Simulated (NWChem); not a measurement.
**One shape, several levels: C3H2O (propiolaldehyde)**

Aim: a comparison of 4 runs (HF/STO-3G, HF/3-21G, B3LYP/6-31G*) of C3H2O (propiolaldehyde). 

The results are computed with NWChem 7.3.0.

3 further runs of the same task are left out: 1 that didn't finish, 2 set aside as unsound or not needed.

**Experimental background.**

Propynal (HC≡C–CHO), free molecule: measured structure, rotational constants and dipole moment

Rotational spectroscopy gives the most precise data. A least-squares fit to Fourier-transform microwave and millimetre-wave lines of the main isotopologue in the gas phase, new lines being combined with literature ones, yields A = 68035.25798 ± 0.00032 MHz, B = 4826.223741 ± 0.000022 MHz and C = 4499.591856 ± 0.000023 MHz (S reduction, Iʳ representation) [2]. An earlier fit tabulated beside it differs by about 1 kHz in A and 0.1 kHz in B and C [2]. The constants belong to the ground vibrational state, and zero-point motion changes them by far more than these uncertainties, so constants computed from an equilibrium geometry need a vibrational correction before comparison.

Electron diffraction on the gas, analysed together with microwave data, gives the individual bond lengths and angles. A reference work lists these thermal-average (r_g) distances from a 1972 study: C≡C 1.211 ± 0.006 Å, C=O 1.214 ± 0.005 Å, C–C 1.4527 ± 0.0023 Å, acetylenic C–H 1.085 ± 0.007 Å and aldehyde C–H 1.130 ± 0.006 Å [1]. The C≡C and C=O lengths differ by less than their uncertainties, whereas the aldehyde C–H bond is clearly longer than the acetylenic one.

The angles from the same study refer to the zero-point average structure: C–C=O is 124.2 ± 0.2°, O=C–H 122.1 ± 0.8° and C≡C–C 178.6 ± 0.3° [1]. The chain is thus slightly bent, with the triple bond anti to C=O [1]. Because distances and angles are averaged differently, they do not form a single consistent geometry.

For the total electric dipole moment, a reference work gives 2.47 D [3], slightly above the usual value of about 2.4 D.

Sources

[1] a printed reference work, on gas-phase structures of small organic molecules
[2] "High Spectral Resolution Observations of Propynal (HCCCHO) towards TMC-1 from the GOTHAM Large Program on the Green Bank Telescope" (2024, arXiv:2409.16435)
[3] a printed reference work, on electric dipole moments of carbon-containing molecules

This is context; the session makes no direct comparison.

## Step 1: The molecule

The species is C3H2O (6 atoms), meant as a singlet with charge 0. SMILES: `C#CC=O`. The shape is that of a PBE0-D4/def2-TZVP optimisation.

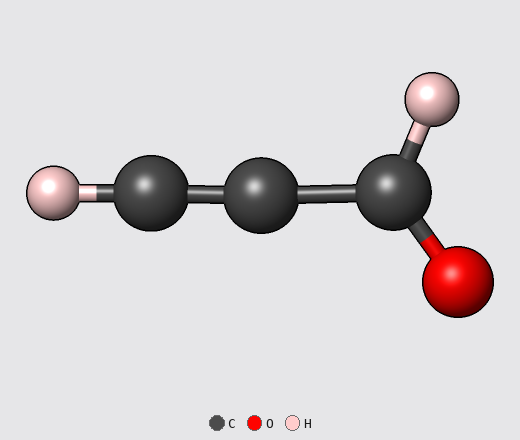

The structure, seen from a chosen angle (carbon dark grey, oxygen red, hydrogen pink).

## Step 2: Energy and gradient at HF/STO-3G (run 1)

c3h2o.nw

```
start c3h2o
memory stack 880 mb heap 220 mb global 1100 mb
charge 0

geometry units au noautosym nocenter noautoz
 C   -0.68426983   2.01879442  -1.94981942
 C   -0.18179165   0.38852769  -0.45088865
 C    0.51551729  -1.50214330   1.38781487
 O   -0.60301161  -3.45800984   1.68072242
 H   -1.15896903   3.44383689  -3.29095805
 H    2.19208230  -1.01232628   2.53601246
end

basis spherical bse
 * library STO-3G
end

scf
 thresh 1e-08
 maxiter 80
 noprint "final vectors analysis"
end

task scf gradient
```

The run is started by

```
$ nwchem c3h2o.nw > c3h2o.out
```

What it wrote:

```text
[...]
  functions       =    22
[...]
  wavefunction    = RHF
[...]
         Total SCF energy =   -187.081277401152
      One-electron energy =   -432.360839161994
      Two-electron energy =    156.008291029423
 Nuclear repulsion energy =     89.271270731419
        Time for solution =      0.5s
[...]
                         RHF ENERGY GRADIENTS
    atom               coordinates                        gradient
                 x          y          z           x          y          z
   1 C      -0.684270   2.018794  -1.949819   -0.016487   0.059723  -0.053236
   2 C      -0.181792   0.388528  -0.450889    0.022254  -0.083244   0.073565
   3 C       0.515517  -1.502143   1.387815   -0.028981  -0.016536  -0.014610
   4 O      -0.603012  -3.458010   1.680722    0.022249   0.041852  -0.007738
   5 H      -1.158969   3.443837  -3.290958    0.000129  -0.001489   0.001084
   6 H       2.192082  -1.012326   2.536012    0.000835  -0.000307   0.000934
[...]
```

It took 1.1 s on 1 thread of INTEL XEON PLATINUM 8581C at 2.10GHz (Emerald Rapids), shared host; peak memory 0.1 GiB.

## Step 3: Energy and gradient at HF/3-21G (run 2)

geom.nw

```
start geom
title "C3H2O"
memory 2200 mb
charge 0

geometry units angstrom noautosym nocenter noautoz
  C    -0.362100    1.068300   -1.031800
  C    -0.096200    0.205600   -0.238600
  C     0.272800   -0.794900    0.734400
  O    -0.319100   -1.829900    0.889400
  H    -0.613300    1.822400   -1.741500
  H     1.160000   -0.535700    1.342000
end

basis spherical bse
  * library 3-21G
end

scf
  thresh 1e-08
  maxiter 80
  print medium
end

task scf gradient
```

The run is started by

```
$ nwchem geom.nw > geom.out
```

What it wrote:

```text
[...]
  functions       =    40
[...]
  wavefunction    = RHF
[...]
         Total SCF energy =   -188.476519038873
      One-electron energy =   -432.181272886338
      Two-electron energy =    154.433476556915
 Nuclear repulsion energy =     89.271277290550
        Time for solution =      0.5s
[...]
                         RHF ENERGY GRADIENTS
    atom               coordinates                        gradient
                 x          y          z           x          y          z
   1 C      -0.684270   2.018794  -1.949819   -0.001628   0.017044  -0.012505
   2 C      -0.181792   0.388528  -0.450889    0.000864  -0.029147   0.019700
   3 C       0.515517  -1.502143   1.387815   -0.013020  -0.009376  -0.005306
   4 O      -0.603012  -3.458010   1.680722    0.003645   0.011004  -0.003960
   5 H      -1.158969   3.443837  -3.290958   -0.003205   0.007660  -0.007777
   6 H       2.192082  -1.012326   2.536012    0.013344   0.002814   0.009848
[...]
```

Wall time 1.2 s (1 thread of INTEL XEON PLATINUM 8581C at 2.10GHz (Emerald Rapids), shared host); peak memory 0.1 GiB.

Run 3 isn't shown in full; the table further down has it.

## Step 4: Energy and forces at B3LYP/6-31G(d) (spherical functions) (run 4)

mol.nw

```
start mol
title "C3H2O"
memory stack 880 mb heap 220 mb global 1100 mb
geometry noautosym nocenter noautoz
   C    -0.362100    1.068300   -1.031800
   C    -0.096200    0.205600   -0.238600
   C     0.272800   -0.794900    0.734400
   O    -0.319100   -1.829900    0.889400
   H    -0.613300    1.822400   -1.741500
   H     1.160000   -0.535700    1.342000
end
basis "ao basis" spherical bse
   * library 6-31G*
end
dft
   xc b3lyp
   grid xfine
   convergence energy 1e-08
   iterations 100
   mulliken
   print low
end
task dft gradient
```

The run is started by

```
$ nwchem mol.nw > mol.out
```

What it wrote:

```text
[...]
 d= 0,ls=0.0,diis     1   -190.5207042423 -2.80D+02  3.81D-02  9.55D-01     1.4
[...]
 d= 0,ls=0.0,diis    11   -190.6410301472 -8.94D-10  1.15D-06  7.96D-09    12.9
         Total DFT energy =     -190.641030147181
      One electron energy =     -434.459536568533
           Coulomb energy =      180.083840210166
    Exchange-Corr. energy =      -25.536611079364
 Nuclear repulsion energy =       89.271277290550
[...]
      Total Density - Mulliken Population Analysis
     ---------------------------------------------
    Atom       Charge   Shell Charges
 -----------   ------   -------------------------------------------------------
    1 C    6     6.43   2.00  0.69  1.99  0.70  1.03  0.02
    2 C    6     5.70   2.00  0.69  2.04  0.46  0.48  0.03
    3 C    6     5.90   2.00  0.70  1.99  0.48  0.63  0.09
    4 O    8     8.33   2.00  0.93  2.86  0.94  1.58  0.03
    5 H    1     0.78   0.51  0.28
    6 H    1     0.87   0.53  0.33
[...]
                         DFT ENERGY GRADIENTS
    atom               coordinates                        gradient
                 x          y          z           x          y          z
   1 C      -0.684270   2.018794  -1.949819    0.003623  -0.011627   0.010722
   2 C      -0.181792   0.388528  -0.450889   -0.003399   0.008248  -0.008331
   3 C       0.515517  -1.502143   1.387815   -0.009333  -0.014176   0.001041
   4 O      -0.603012  -3.458010   1.680722    0.010307   0.018997  -0.003328
   5 H      -1.158969   3.443837  -3.290958    0.000439  -0.000898   0.000969
   6 H       2.192082  -1.012326   2.536012   -0.001637  -0.000545  -0.001073
 Task  times  cpu:       15.2s     wall:       15.2s
 Total times  cpu:       15.2s     wall:       15.2s
```

Run time: 16 s. Hardware: 1 thread of INTEL XEON PLATINUM 8581C at 2.10GHz (Emerald Rapids), shared host; peak memory 0.13 GiB.

## Step 5: Overview of the runs

```
run                               level  Cartesian functions  iteration cap  energy (Eh)  largest force (eV/Å)  wall time
  1                           HF/STO-3G                   no             80  -187.081277                 5.826      1.1 s
  2                            HF/3-21G                   no             80  -188.476519                 1.810      1.2 s
  3  B3LYP/6-31G* (Cartesian functions)                  yes            100  -190.645102                 1.116       16 s
  4  B3LYP/6-31G* (spherical functions)                   no            100  -190.641030                 1.124       16 s
```

## Step 6: Summary of results

| quantity | value |
| --- | --- |
| run 4: total energy | -190.64103 Eh |
| run 4: largest force on an atom | 1.124 eV/Å |

What this shows: In run 1 the basis is minimal, so the values are rough. All runs together took 34 s, the longest 16 s.
